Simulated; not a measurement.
# wB97M-V/def2-TZVP run of BH (SMILES [BH])

Aim: the vertical electron affinity of BH at wB97M-V/def2-TZVP, from 2 runs. 

The calculation is run with an electronic-structure code.

60 further runs of the same task are left out: 60 set aside as unsound or not needed.

**Experimental background.**

The sharpest test is rotational. For ¹¹BH in its ground state, X¹Σ⁺ (v=0), the J=1–0 transition lies at 708309.211 MHz with hyperfine structure removed, uncertain by 9 kHz [5]. It was measured by millimetre-wave spectroscopy with fluorescence detection, in a supersonic beam made by photodissociating diborane in argon [5]. The frequency is close to 2B₀, not B₀ itself.

The same work gives ground-state ¹¹B constants: a quadrupole coupling eq₀Q of −6.43 ± 0.05 MHz and a nuclear spin-rotation constant of 0.410 ± 0.005 MHz [5]. Both test a calculation to about 1%.

Constants for the excited A¹Π (v=0) state come from fitting six components to the optical R(0) line [5] and are much coarser. The ¹¹B quadrupole couplings are eq₀Q = 30 ± 6 MHz and eq₂Q = −27 ± 6 MHz [5], good only for a rough comparison, and the sign and size of eq₂Q depend on the convention used to define it. The nuclear spin–electron orbital constants are 108 ± 11 MHz for ¹¹B and 36 ± 5 MHz for ¹H [5].

Reference works give a bond length of 1.232 Å [4] or 1.233 Å [6], and a harmonic frequency ωₑ of 2366.9 cm⁻¹ [4]. The latter compares directly with a computed harmonic frequency, not with an observed fundamental.

The compiled thermochemistry is looser. The standard enthalpy of formation of the gas is given as 443 ± 8 kJ/mol [1]; an older figure is 449.61 kJ/mol at 298 K [2, 3], with 446.4 kJ/mol at 0 K [3]. The older 298 K figure falls within the uncertainty of the first, so these values cannot separate methods that differ by a few kJ/mol.

The compiled bond enthalpy at 298 K is 79 ± 1 kcal/mol [7], and the atomization energy is 79.1 kcal/mol [8]. Both are old and appear low, since later work gives about 82 kcal/mol.

Zero-point motion, absent from a static calculation, lowers the dissociation energy by roughly 3 kcal/mol and the rotational frequency by roughly 2%.

Sources

[1] a printed reference work, on thermochemical and electrochemical data tables
[2] a printed reference work, on thermochemical data of aluminium and boron compounds
[3] a printed reference work, on gas-phase heats of formation of small molecules
[4] a printed reference work, on ab initio calculations of small molecule properties
[5] "Vibrational branching ratios and hyperfine structure of $^{11}$BH and its suitability for laser cooling" (2014, arXiv:1404.6174)
[6] a printed reference work, on bond force constants and lengths of diatomic molecules
[7] a printed reference work, on ionic radii and diatomic bond strengths tables
[8] a printed reference work, on bond energies and atomization of binary compounds

This is context; the session makes no direct comparison.

## Step 1: The system as given

The species is BH (2 atoms), meant as a singlet with charge 0. As SMILES, `[BH]`. Geometry: the measured bond length.

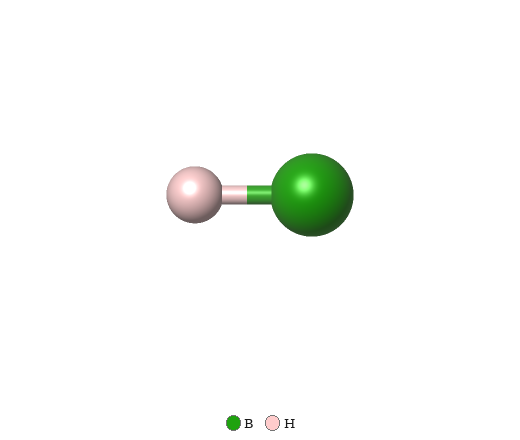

The structure, seen from a chosen angle (boron green, hydrogen pink).

## Step 2: The energy at wB97M-V/def2-TZVP

job.yaml

```yaml
crystal:
  periodic: [false, false, false]
  atoms:
    - {symbol: B, position_ang: [0.000000, 0.000000, 0.000000]}
    - {symbol: H, position_ang: [0.000000, 0.000000, 1.232400]}
basis:
  gaussian:
    orbitals: def2-TZVP
accuracy: high
hamiltonian:
  xc: {name: wB97M-V}
```

Run with:

```console
dft run job.yaml --threads 1 --pin off --max-ram 2610MiB --events-out events.jsonl --progress --plain --runs-dir runs
```

Log:

```text
Warning: RAYON_NUM_THREADS=1 ignored (pool sized by the plan → 1); use --threads N
Functional definition: wB97M-V
  name "wB97M-V"
  parameter omega = 0.3/bohr
  parameter cx = 0.15
  parameter cx01 = 1.007
  parameter cx10 = 0.259
  parameter css00 = 0.443
  parameter css04 = -1.437
  parameter css10 = -4.535
  parameter css20 = -3.390
  parameter css43 = 4.278
  parameter cos00 = 1.000
  parameter cos10 = 1.358
  parameter cos20 = 2.924
  parameter cos21 = -8.812
  parameter cos60 = -1.390
  parameter cos61 = 9.142
  parameter b = 6.0
  parameter c = 0.01
  gx(w, u) = 1 - cx + cx01*u + cx10*w
  gss(w, u) = css00 + css04*u^4 + css10*w + css20*w^2 + css43*w^4*u^3
  gos(w, u) = cos00 + cos10*w + (cos20 + cos21*u)*w^2 + (cos60 + cos61*u)*w^6
  exchange = spin_sum(e_x_unif_sr(omega)*gx(b97_w, b97_u_x)) + cx*exact_x_sr(omega) + exact_x_lr(omega)
  correlation = spin_sum(e_c_pw_mod_same_spin*gss(b97_w, b97_u_same))
      + integral(e_c_pw_mod_opposite_spin*gos(b97_w_opposite, b97_u_opposite)) + vv10(b, c)
481 factors; integrals over basis functions are off by at most 3.5e-9 eV
167 factors; integrals over basis functions are off by at most 1.9e-9 eV
mean field evaluation 1: about -687.7279 eV, gradient 6.1e0 eV
mean field evaluation 2: about -687.8814 eV, gradient 1.1e0 eV
mean field evaluation 4: about -687.8922 eV, gradient 3.4e-1 eV
mean field evaluation 8: about -687.8936 eV, gradient 2.4e-3 eV
mean field evaluation 16: about -687.8936 eV, gradient 3.2e-8 eV
mean field -687.89355449 eV, -25.2796218564 hartree, gradient 3.2e-8 eV, S^2 0.000000; 0 other end points of the search recorded, 0 dependent functions left out
reference -687.89355769 eV, -25.2796219742 hartree; 3, 3 occupied and 34, 34 virtual orbitals, 481 factors
Total energy: -687.89355769 eV, -25.2796219742 hartree
```

Wall time 3.6 s (1 thread of Arm Neoverse V1, shared host); peak memory 0.14 GiB.

## Step 3: The doublet anion, same level

molecule.yaml

```yaml
crystal:
  periodic: [false, false, false]
  atoms:
    - {symbol: B, position_ang: [0.000000, 0.000000, 0.000000]}
    - {symbol: H, position_ang: [0.000000, 0.000000, 1.232400]}
basis:
  gaussian:
    orbitals: def2-TZVP
hamiltonian:
  xc: {name: wB97M-V}
magnetization:
  spin_polarized: true
  initial_magnetization: 1
total_charge: -1
accuracy: high
```

Run with:

```console
dft run molecule.yaml --threads 1 --pin off --max-ram 2610MiB --events-out events.jsonl --progress --plain --runs-dir runs
```

Log, shortened:

```text
Warning: RAYON_NUM_THREADS=1 ignored (pool sized by the plan → 1); use --threads N
Functional definition: wB97M-V
  name "wB97M-V"
[...]
  gx(w, u) = 1 - cx + cx01*u + cx10*w
  gss(w, u) = css00 + css04*u^4 + css10*w + css20*w^2 + css43*w^4*u^3
  gos(w, u) = cos00 + cos10*w + (cos20 + cos21*u)*w^2 + (cos60 + cos61*u)*w^6
[...]
      + integral(e_c_pw_mod_opposite_spin*gos(b97_w_opposite, b97_u_opposite)) + vv10(b, c)
481 factors; integrals over basis functions are off by at most 3.5e-9 eV
167 factors; integrals over basis functions are off by at most 1.9e-9 eV
[...]
mean field -687.78928425 eV, -25.2757899958 hartree, gradient 7.2e-8 eV, S^2 0.751711; 1 other end points of the search recorded, 0 dependent functions left out
reference -687.78928670 eV, -25.2757900861 hartree; 4, 3 occupied and 33, 34 virtual orbitals, 481 factors
Total energy: -687.78928670 eV, -25.2757900861 hartree
```

It took 6.3 s on 1 thread of Arm Neoverse V1, shared host; peak memory 0.22 GiB.

## Step 4: Results

Level: wB97M-V/def2-TZVP.

| quantity | value |
| --- | --- |
| singlet BH: total energy | -25.27962 Eh |
| doublet anion: total energy | -25.27579 Eh |
| doublet anion: ⟨S²⟩ | 0.752 |
| vertical electron affinity (to the doublet anion) | -0.104 eV |

**Reading.** The anion lies 0.10 eV (10.1 kJ/mol) above the neutral: the electron isn't bound at this level, and such a value depends on the basis. Without diffuse functions anions come out too high.
